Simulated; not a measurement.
# SO₃: energies up the ladder

The task, for SO₃: energies up the ladder.

Method: the levels named in each step.

**What was measured.**

Sulfur trioxide, SO₃, free molecule

The free SO₃ molecule is planar with D₃h symmetry, its three equivalent S–O bonds having strong multiple-bond character and a length of 1.4198 Å from infrared spectroscopy, a compiled value [8]. Removing one oxygen atom to leave SO₂ takes 342.7 kJ/mol in a reference compilation [7]. A static well depth exceeds the zero-kelvin dissociation energy by roughly 14 kJ/mol, the zero-point energy lost when the bond breaks.

For formation of the gas from the elements, reference works give enthalpies of −94.6 kcal/mol at 298.16 K [1], −94.39 kcal/mol at 298.15 K [2] and −395.4 kJ/mol [3]; these agree to within about 1 kJ/mol. The compiled standard molar entropy of the gas is 256.65 J/(mol K) at 298.15 K [4].

The electrons are firmly held, with a compiled first ionisation energy of 12.82 eV [6]. The oxygen atoms are only weakly basic: the compiled proton affinity is 588.3 kJ/mol [5], well below that of water.

The asymmetric stretch ν₃ is represented by an infrared band at 1396 cm⁻¹, assigned to SO₃ in an SO₂-containing mixed ice irradiated with soft X-rays at 50 K [9]. The same table also lists the band for unirradiated ice at 90 K [9], which makes its assignment to an irradiation product uncertain. It belongs in any case to a molecule in ice, and is a poor reference for the free molecule.

Sources

[1] a printed reference work, on thermodynamic properties and molecular dipole moments tables
[2] a printed reference work, on heats and free energies of formation of compounds
[3] a printed reference work, on standard thermodynamic properties of inorganic and organic substances
[4] a printed reference work, on thermochemical data of inorganic oxides and sulfates
[5] a printed reference work, on gas-phase proton affinities of small molecules
[6] a printed reference work, on ionisation energies of gas-phase atoms and small molecules
[7] a printed reference work, on melting points, boiling points and bond dissociation energies
[8] a printed reference work, on gas-phase molecular structures of inorganic molecules
[9] "The effect of broadband soft X-rays in SO2-containing ices: Implication on the photochemistry of ices towards young stellar objects" (2015, arXiv:1509.00237)

Compared below:

A printed reference work, data compilation reports, for the gas of O3S: ionisation energy 12.82 eV.

How close the calculation comes is told below.

## (1) The system as given

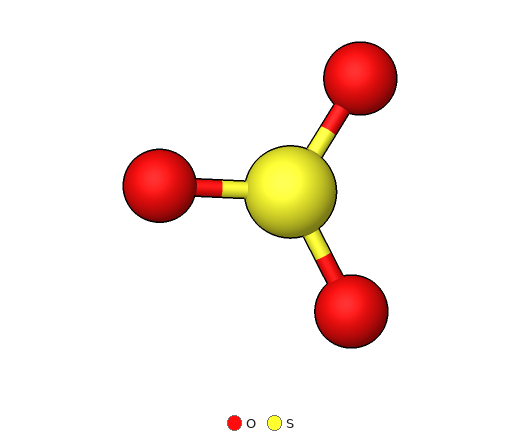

The starting structure, seen from a chosen angle (oxygen red, sulfur yellow).

As a file:

```xyz
4

O    -0.7055   -1.2296   -0.0289
S     0.0000    0.0000    0.0000
O    -0.7121    1.2261   -0.0032
O     1.4175    0.0035    0.0321
```

## (2) A rough first relaxation, PBE-D4/def2-SVP

This run stands in another session on the same molecule. It ended at:

```xyz
4

O    -0.7310   -1.2742   -0.0299
S     0.0000    0.0000    0.0000
O    -0.7379    1.2706   -0.0033
O     1.4689    0.0036    0.0332
```

## (3) Relaxation, PBE0-D4/def2-TZVPP

This run stands in another session on the same molecule. It ended at:

```xyz
4

O    -0.7061   -1.2308   -0.0289
S     0.0000    0.0000   -0.0001
O    -0.7127    1.2273   -0.0032
O     1.4189    0.0035    0.0321
```

## (4) Frequencies, PBE0-D4/def2-TZVPP

File input.yaml:

```yaml
crystal:
  periodic: [false, false, false]
  atoms:
    - { symbol: O, position_ang: [-0.70612688, -1.23076265, -0.02887668] }
    - { symbol: S, position_ang: [-2.09e-06, 6.7e-07, -7.163e-05] }
    - { symbol: O, position_ang: [-0.71274314, 1.22727893, -0.00319242] }
    - { symbol: O, position_ang: [1.41886212, 0.00348306, 0.03213073] }
basis:
  gaussian: { orbitals: def2-TZVPP }
hamiltonian:
  xc: pbe0
  dispersion: d4
phonons: {}
```

Started as:

```
$ dft run input.yaml --threads 4 --pin off --max-ram 10240MiB --backend cpu --events-out ev --progress --plain --runs-dir out
```

Log, shortened:

```text
Warning: RAYON_NUM_THREADS=4 ignored (pool sized by the plan → 4); use --threads N
[...]
Functional definition: PBE0
[...]
768 factors; their error is unknown
[...]
mean field -16968.18001057 eV, -623.5691139429 hartree, gradient 5.2e-5 eV, S^2 0.000000; 0 other end points of the search recorded, 0 dependent functions left out
[...]
reference -16968.18002680 eV, -623.5691145394 hartree; 20, 20 occupied and 115, 115 virtual orbitals, 768 factors
[...]
768 factors; their error is unknown
mean field -16968.17993377 eV, -623.5691111207 hartree, gradient 9.1e-7 eV, S^2 0.000000; 0 other end points of the search recorded, 0 dependent functions left out
[...]
reference -16968.17995000 eV, -623.5691117171 hartree; 20, 20 occupied and 115, 115 virtual orbitals, 768 factors
[...]
768 factors; their error is unknown
mean field -16968.17994014 eV, -623.5691113548 hartree, gradient 9.6e-7 eV, S^2 0.000000; 0 other end points of the search recorded, 0 dependent functions left out
[...]
reference -16968.17995637 eV, -623.5691119512 hartree; 20, 20 occupied and 115, 115 virtual orbitals, 768 factors
[...]
768 factors; their error is unknown
[...]
mean field -16968.17983075 eV, -623.5691073345 hartree, gradient 8.7e-7 eV, S^2 0.000000; 0 other end points of the search recorded, 0 dependent functions left out
[...]
reference -16968.17984697 eV, -623.5691079309 hartree; 20, 20 occupied and 115, 115 virtual orbitals, 768 factors
[...]
768 factors; their error is unknown
[...]
reference -16968.18002160 eV, -623.5691143481 hartree; 20, 20 occupied and 115, 115 virtual orbitals, 768 factors
[...]
768 factors; their error is unknown
mean field -16968.18000283 eV, -623.5691136584 hartree, gradient 7.2e-7 eV, S^2 0.000000; 0 other end points of the search recorded, 0 dependent functions left out
[...]
reference -16968.18001906 eV, -623.5691142549 hartree; 20, 20 occupied and 115, 115 virtual orbitals, 768 factors
[...]
768 factors; their error is unknown
mean field -16968.17989205 eV, -623.5691095872 hartree, gradient 8.6e-7 eV, S^2 0.000000; 0 other end points of the search recorded, 0 dependent functions left out
[...]
reference -16968.17990828 eV, -623.5691101837 hartree; 20, 20 occupied and 115, 115 virtual orbitals, 768 factors
[...]
768 factors; their error is unknown
mean field -16968.17988214 eV, -623.5691092231 hartree, gradient 8.0e-7 eV, S^2 0.000000; 0 other end points of the search recorded, 0 dependent functions left out
[...]
reference -16968.17989837 eV, -623.5691098195 hartree; 20, 20 occupied and 115, 115 virtual orbitals, 768 factors
Total energy: -16968.24296655 eV, -623.5714275327 hartree
Atom 0 at    -0.706127    -1.230763    -0.028877 Å, force     0.000485     0.000740    -0.000545 eV/Å
Atom 1 at    -0.000002     0.000001    -0.000072 Å, force    -0.000110    -0.000018     0.001688 eV/Å
Atom 2 at    -0.712743     1.227279    -0.003192 Å, force     0.000489    -0.000725    -0.000560 eV/Å
Atom 3 at     1.418862     0.003483     0.032131 Å, force    -0.000865     0.000004    -0.000583 eV/Å
Dipole moment:    -0.000001     0.000001    -0.000077 e Å
Vibrations: 509.34 534.48 534.49 1110.55 1445.01 1445.03 cm⁻¹, zero-point energy 0.345848 eV
```

Wall time 10 s (4 threads of Arm Neoverse V2, shared host); peak memory 0.23 GiB.

Harmonic frequencies (cm⁻¹; negative: imaginary): 509, 534, 534, 1111, 1445, 1445.

## (5) Single point, PBE-D4/def2-TZVPP

input.yaml, as its differences from that of step 4:

```diff
@@ -10,4 +10,3 @@
 hamiltonian:
-  xc: pbe0
+  xc: pbe
   dispersion: d4
-phonons: {}
```

Started as:

```
$ dft run input.yaml --threads 4 --pin off --max-ram 10240MiB --backend cpu --events-out ev --progress --plain --runs-dir out
```

Log:

```text
Warning: RAYON_NUM_THREADS=4 ignored (pool sized by the plan → 4); use --threads N
Engine: dft, aarch64-unknown-linux-gnu
Functional definition: PBE
  parameter kappa = 0.804
  parameter beta = 0.06672455060314922
  exchange = pbe_x(kappa = kappa, mu = beta*pi^2/3)
  correlation = pbe_c(beta = beta)
737 factors; their error is unknown
mean field evaluation 1: about -16955.8212 eV, gradient 8.9e1 eV
mean field evaluation 2: about -16910.7081 eV, gradient 1.9e2 eV
mean field evaluation 4: about -16967.9256 eV, gradient 6.1e0 eV
mean field evaluation 8: about -16967.9892 eV, gradient 9.7e-2 eV
mean field -16967.98925163 eV, -623.5621036813 hartree, gradient 4.3e-5 eV, S^2 0.000000; 0 other end points of the search recorded, 0 dependent functions left out
reference -16967.98927354 eV, -623.5621044863 hartree; 20, 20 occupied and 115, 115 virtual orbitals, 737 factors
Total energy: -16968.06605778 eV, -623.5649262550 hartree
```

Run time: 0.49 s. Hardware: 4 threads of Arm Neoverse V2, shared host; peak memory 0.14 GiB.

## (6) Single point, r2SCAN-D4/def2-TZVPP

input.yaml, as its differences from that of step 5:

```diff
@@ -10,3 +10,3 @@
 hamiltonian:
-  xc: pbe
+  xc: r2scan
   dispersion: d4
```

Started as:

```
$ dft run input.yaml --threads 4 --pin off --max-ram 10240MiB --backend cpu --events-out ev --progress --plain --runs-dir out
```

Log:

```text
Warning: RAYON_NUM_THREADS=4 ignored (pool sized by the plan → 4); use --threads N
[... 1 set-up line as earlier in the session ...]
Functional definition: r2SCAN
  parameter k0 = 0.174
  parameter k1 = 0.065
  parameter a1 = 4.9479
  exchange = r2scan_x(k0 = k0, k1 = k1, a1 = a1)
  correlation = r2scan_c
737 factors; their error is unknown
mean field evaluation 1: about -16964.5495 eV, gradient 8.3e1 eV
mean field evaluation 2: about -16934.5298 eV, gradient 1.6e2 eV
mean field evaluation 4: about -16974.9697 eV, gradient 3.9e0 eV
mean field evaluation 8: about -16974.9880 eV, gradient 1.5e-1 eV
mean field evaluation 16: about -16974.9880 eV, gradient 3.0e-5 eV
mean field -16974.98802775 eV, -623.8193039596 hartree, gradient 2.5e-5 eV, S^2 0.000000; 0 other end points of the search recorded, 0 dependent functions left out
reference -16974.98803289 eV, -623.8193041486 hartree; 20, 20 occupied and 115, 115 virtual orbitals, 737 factors
Total energy: -16975.00501400 eV, -623.8199281927 hartree
```

It took 1.2 s on 4 threads of Arm Neoverse V2, shared host; peak memory 0.16 GiB.

## (7) Single point, B3LYP-D4/def2-TZVPP

input.yaml, as its differences from that of step 6:

```diff
@@ -10,3 +10,3 @@
 hamiltonian:
-  xc: r2scan
+  xc: { name: B3LYP }
   dispersion: d4
```

Started as:

```
$ dft run input.yaml --threads 4 --pin off --max-ram 10240MiB --backend cpu --events-out ev --progress --plain --runs-dir out
```

Log:

```text
Warning: RAYON_NUM_THREADS=4 ignored (pool sized by the plan → 4); use --threads N
[... 1 set-up line as earlier in the session ...]
Functional definition: B3LYP
  parameter a0 = 0.2
  parameter ax = 0.72
  parameter ac = 0.81
  exchange = (1 - a0 - ax)*slater_x + ax*b88_x + a0*exact_x
  correlation = (1 - ac)*vwn_rpa_c + ac*lyp_c
749 factors; their error is unknown
mean field evaluation 1: about -16968.0653 eV, gradient 8.3e1 eV
mean field evaluation 2: about -16943.7338 eV, gradient 1.5e2 eV
mean field evaluation 4: about -16978.4958 eV, gradient 3.0e0 eV
mean field evaluation 8: about -16978.5131 eV, gradient 4.8e-2 eV
mean field evaluation 16: about -16978.5354 eV, gradient 8.3e-6 eV
mean field -16978.53535542 eV, -623.9496658470 hartree, gradient 4.3e-6 eV, S^2 0.000000; 0 other end points of the search recorded, 0 dependent functions left out
reference -16978.53553327 eV, -623.9496723831 hartree; 20, 20 occupied and 115, 115 virtual orbitals, 749 factors
Total energy: -16978.66110455 eV, -623.9542870424 hartree
```

Run time: 0.76 s. Hardware: 4 threads of Arm Neoverse V2, shared host; peak memory 0.21 GiB.

## (8) Single point, wB97M-V/def2-TZVPP

input.yaml, as its differences from that of step 7:

```diff
@@ -10,3 +10,2 @@
 hamiltonian:
-  xc: { name: B3LYP }
-  dispersion: d4
+  xc: { name: wB97M-V }
```

Started as:

```
$ dft run input.yaml --threads 4 --pin off --max-ram 10240MiB --backend cpu --events-out ev --progress --plain --runs-dir out
```

Log, shortened:

```text
Warning: RAYON_NUM_THREADS=4 ignored (pool sized by the plan → 4); use --threads N
[...]
Functional definition: wB97M-V
[...]
  gx(w, u) = 1 - cx + cx01*u + cx10*w
  gss(w, u) = css00 + css04*u^4 + css10*w + css20*w^2 + css43*w^4*u^3
  gos(w, u) = cos00 + cos10*w + (cos20 + cos21*u)*w^2 + (cos60 + cos61*u)*w^6
[...]
      + integral(e_c_pw_mod_opposite_spin*gos(b97_w_opposite, b97_u_opposite)) + vv10(b, c)
744 factors; their error is unknown
125 factors; integrals over basis functions are off by at most 8.3e-6 eV
[...]
mean field -16976.29121700 eV, -623.8671952813 hartree, gradient 3.5e-5 eV, S^2 0.000000; 0 other end points of the search recorded, 0 dependent functions left out
reference -16976.29124104 eV, -623.8671961647 hartree; 20, 20 occupied and 115, 115 virtual orbitals, 744 factors
Total energy: -16976.29124104 eV, -623.8671961647 hartree
```

It took 2.1 s on 4 threads of Arm Neoverse V2, shared host; peak memory 0.28 GiB.

## (9) Single point, B2PLYP/def2-TZVPP

input.yaml, as its differences from that of step 8:

```diff
@@ -10,2 +10,2 @@
 hamiltonian:
-  xc: { name: wB97M-V }
+  xc: { name: B2PLYP }
```

Started as:

```
$ dft run input.yaml --threads 4 --pin off --max-ram 10240MiB --backend cpu --events-out ev --progress --plain --runs-dir out
```

Log, shortened:

```text
Warning: RAYON_NUM_THREADS=4 ignored (pool sized by the plan → 4); use --threads N
[...]
Functional definition: B2PLYP
[...]
868 factors; integrals over basis functions are off by at most 1.1e-3 eV
[...]
mean field -16963.18306376 eV, -623.3854795346 hartree, gradient 2.0e-6 eV, S^2 0.000000; 0 other end points of the search recorded, 0 dependent functions left out
8 core orbitals not correlated: weight in the atoms' cores, before any rotation towards them, 1.000 or more for the frozen orbitals, at most 0.000 for the correlated occupied ones
reference -16963.18317685 eV, -623.3854836906 hartree; 12, 12 occupied and 115, 115 virtual orbitals, 868 factors
second order -29.79236230 eV of doubles, -0.00000000 eV of singles
Total energy: -16971.22711467 eV, -623.6810929532 hartree
```

It took 1.3 s on 4 threads of Arm Neoverse V2, shared host; peak memory 0.22 GiB.

## (10) Single point, LDA/def2-TZVPP

input.yaml, as its differences from that of step 9:

```diff
@@ -10,2 +10,2 @@
 hamiltonian:
-  xc: { name: B2PLYP }
+  xc: lda
```

Started as:

```
$ dft run input.yaml --threads 4 --pin off --max-ram 10240MiB --backend cpu --events-out ev --progress --plain --runs-dir out
```

Log:

```text
Warning: RAYON_NUM_THREADS=4 ignored (pool sized by the plan → 4); use --threads N
[... 1 set-up line as earlier in the session ...]
Functional definition: SPW92
  exchange = slater_x
  correlation = pw_c
737 factors; their error is unknown
mean field evaluation 1: about -16886.7352 eV, gradient 8.9e1 eV
mean field evaluation 2: about -16839.9586 eV, gradient 1.9e2 eV
mean field evaluation 4: about -16898.5686 eV, gradient 6.4e0 eV
mean field evaluation 8: about -16898.6390 eV, gradient 8.6e-2 eV
mean field -16898.63905125 eV, -621.0135308244 hartree, gradient 1.9e-5 eV, S^2 0.000000; 0 other end points of the search recorded, 0 dependent functions left out
reference -16898.63907176 eV, -621.0135315784 hartree; 20, 20 occupied and 115, 115 virtual orbitals, 737 factors
Total energy: -16898.63907176 eV, -621.0135315784 hartree
```

It took 0.33 s on 4 threads of Arm Neoverse V2, shared host; peak memory 0.14 GiB.

## (11) Single point, PBE0-D4/def2-SVP

input.yaml, as its differences from that of step 10:

```diff
@@ -8,4 +8,5 @@
 basis:
-  gaussian: { orbitals: def2-TZVPP }
+  gaussian: { orbitals: def2-SVP }
 hamiltonian:
-  xc: lda
+  xc: pbe0
+  dispersion: d4
```

Started as:

```
$ dft run input.yaml --threads 4 --pin off --max-ram 10240MiB --backend cpu --events-out ev --progress --plain --runs-dir out
```

Log:

```text
Warning: RAYON_NUM_THREADS=4 ignored (pool sized by the plan → 4); use --threads N
[... 2 set-up lines as earlier in the session ...]
  parameter a = 0.25
[... 2 set-up lines as earlier in the session ...]
  exchange = (1 - a)*pbe_x(kappa = kappa, mu = beta*pi^2/3) + a*exact_x
[... 1 set-up line as earlier in the session ...]
536 factors; integrals over basis functions are off by at most 1.3e-3 eV
mean field evaluation 1: about -16945.7198 eV, gradient 7.3e1 eV
mean field evaluation 2: about -16931.6251 eV, gradient 1.2e2 eV
mean field evaluation 4: about -16954.9575 eV, gradient 1.4e0 eV
mean field evaluation 8: about -16955.0793 eV, gradient 1.8e-1 eV
mean field -16955.07941112 eV, -623.0876757929 hartree, gradient 4.7e-5 eV, S^2 0.000000; 0 other end points of the search recorded, 0 dependent functions left out
reference -16955.07941984 eV, -623.0876761134 hartree; 20, 20 occupied and 40, 40 virtual orbitals, 536 factors
Total energy: -16955.14235959 eV, -623.0899891066 hartree
```

Wall time 0.35 s (4 threads of Arm Neoverse V2, shared host); peak memory 0.099 GiB.

## (12) Single point, PBE-D4/def2-SVP

input.yaml, as its differences from that of step 11:

```diff
@@ -10,3 +10,3 @@
 hamiltonian:
-  xc: pbe0
+  xc: pbe
   dispersion: d4
```

Started as:

```
$ dft run input.yaml --threads 4 --pin off --max-ram 10240MiB --backend cpu --events-out ev --progress --plain --runs-dir out
```

Log, shortened:

```text
Warning: RAYON_NUM_THREADS=4 ignored (pool sized by the plan → 4); use --threads N
[... 6 set-up lines as earlier in the session ...]
634 factors; their error is unknown
mean field evaluation 1: about -16942.2983 eV, gradient 8.5e1 eV
mean field evaluation 2: about -16904.7577 eV, gradient 1.7e2 eV
mean field evaluation 4: about -16954.9087 eV, gradient 4.3e0 eV
mean field evaluation 8: about -16954.9177 eV, gradient 5.4e-2 eV
mean field -16954.91769596 eV, -623.0817328706 hartree, gradient 1.8e-5 eV, S^2 0.000000; 0 other end points of the search recorded, 0 dependent functions left out
reference -16954.91770788 eV, -623.0817333084 hartree; 20, 20 occupied and 40, 40 virtual orbitals, 634 factors
Total energy: -16954.99449211 eV, -623.0845550771 hartree
```

It took 0.27 s on 4 threads of Arm Neoverse V2, shared host; peak memory 0.09 GiB.

## (13) Single point, CCSD(T)/def2-TZVPP

input.yaml, as its differences from that of step 12:

```diff
@@ -8,5 +8,4 @@
 basis:
-  gaussian: { orbitals: def2-SVP }
-hamiltonian:
-  xc: pbe
-  dispersion: d4
+  gaussian: { orbitals: def2-TZVPP }
+correlation:
+  method: ccsd_t
```

Started as:

```
$ dft run input.yaml --threads 4 --pin off --max-ram 10240MiB --backend cpu --events-out ev --progress --plain --runs-dir out
```

Log, shortened:

```text
Warning: RAYON_NUM_THREADS=4 ignored (pool sized by the plan → 4); use --threads N
[...]
Functional definition: HF
[...]
868 factors; integrals over basis functions are off by at most 1.1e-3 eV
[...]
mean field -16930.14924684 eV, -622.1715091540 hartree, gradient 4.7e-6 eV, S^2 0.000000; 0 other end points of the search recorded, 0 dependent functions left out
8 core orbitals not correlated: weight in the atoms' cores, before any rotation towards them, 1.000 or more for the frozen orbitals, at most 0.000 for the correlated occupied ones
reference -16930.14924684 eV, -622.1715091540 hartree; 12, 12 occupied and 115, 115 virtual orbitals, 868 factors
second order -24.15003444 eV of doubles, -0.00000000 eV of singles
cycle   1  -22.89838992 eV  change     1.3e0 eV  update   1.4e-1
[...]
cycle   9  -23.78895661 eV  change   -9.0e-6 eV  update   9.8e-6
perturbative correction -1.15266619 eV, -0.0423597013 hartree
Total energy: -16955.09086964 eV, -623.0880968861 hartree
```

It took 3.5 s on 4 threads of Arm Neoverse V2, shared host; peak memory 0.59 GiB.

## (14) Single point, CCSD(T)/def2-QZVPP

input.yaml, as its differences from that of step 13:

```diff
@@ -8,3 +8,3 @@
 basis:
-  gaussian: { orbitals: def2-TZVPP }
+  gaussian: { orbitals: def2-QZVPP.json }
 correlation:
```

Started as:

```
$ dft run input.yaml --threads 4 --pin off --max-ram 10240MiB --backend cpu --events-out ev --progress --plain --runs-dir out
```

Log, shortened:

```text
Warning: RAYON_NUM_THREADS=4 ignored (pool sized by the plan → 4); use --threads N
[...]
[... 1 set-up line as earlier in the session ...]
[...]
1516 factors; integrals over basis functions are off by at most 1.2e-3 eV
[...]
mean field -16930.81902330 eV, -622.1961229850 hartree, gradient 1.8e-6 eV, S^2 0.000000; 0 other end points of the search recorded, 0 dependent functions left out
8 core orbitals not correlated: weight in the atoms' cores, before any rotation towards them, 1.000 or more for the frozen orbitals, at most 0.000 for the correlated occupied ones
reference -16930.81902330 eV, -622.1961229850 hartree; 12, 12 occupied and 221, 221 virtual orbitals, 1516 factors
second order -26.15030939 eV of doubles, -0.00000000 eV of singles
cycle   1  -24.63706100 eV  change     1.5e0 eV  update   1.4e-1
[...]
cycle   9  -25.56326061 eV  change   -1.3e-5 eV  update   9.9e-6
perturbative correction -1.30708337 eV, -0.0480344280 hartree
Total energy: -16957.68936728 eV, -623.1835899130 hartree
```

Run time: 29 s. Hardware: 4 threads of Arm Neoverse V2, shared host; peak memory 3.1 GiB.

## (15) Extrapolation to the basis-set limit

CCSD(T)/CBS estimate, frozen core: CCSD(T) correlation extrapolated, from def2-TZVPP and def2-QZVPP: mean field -16930.9113 eV, total -16959.2103 eV. The exponents are 7.88 (mean field) and 2.97 (correlation).

## (16) The cation of multiplicity 2 at the same geometry, PBE0-D4/def2-TZVPP

input.yaml, as its differences from that of step 14:

```diff
@@ -7,5 +7,10 @@
     - { symbol: O, position_ang: [1.41886212, 0.00348306, 0.03213073] }
+magnetization:
+  spin_polarized: true
+  initial_magnetization: 1
+total_charge: 1
 basis:
-  gaussian: { orbitals: def2-QZVPP.json }
-correlation:
-  method: ccsd_t
+  gaussian: { orbitals: def2-TZVPP }
+hamiltonian:
+  xc: pbe0
+  dispersion: d4
```

Started as:

```
$ dft run input.yaml --threads 4 --pin off --max-ram 10240MiB --backend cpu --events-out ev --progress --plain --runs-dir out
```

Log, shortened:

```text
Warning: RAYON_NUM_THREADS=4 ignored (pool sized by the plan → 4); use --threads N
[... 7 set-up lines as earlier in the session ...]
768 factors; their error is unknown
mean field evaluation 1: about -16946.2908 eV, gradient 5.5e1 eV
mean field evaluation 2: about -16930.9934 eV, gradient 8.9e1 eV
mean field evaluation 4: about -16955.3889 eV, gradient 1.3e0 eV
mean field evaluation 8: about -16955.4256 eV, gradient 1.3e-1 eV
mean field evaluation 16: about -16955.4256 eV, gradient 1.1e-4 eV
mean field -16955.42562375 eV, -623.1003988727 hartree, gradient 5.2e-5 eV, S^2 0.764830; 2 other end points of the search recorded, 0 dependent functions left out
reference -16955.42563737 eV, -623.1003993729 hartree; 20, 19 occupied and 115, 116 virtual orbitals, 768 factors
Total energy: -16955.47837245 eV, -623.1023373514 hartree
```

It took 1.6 s on 4 threads of Arm Neoverse V2, shared host; peak memory 0.27 GiB.

[end of part 1 of 2]
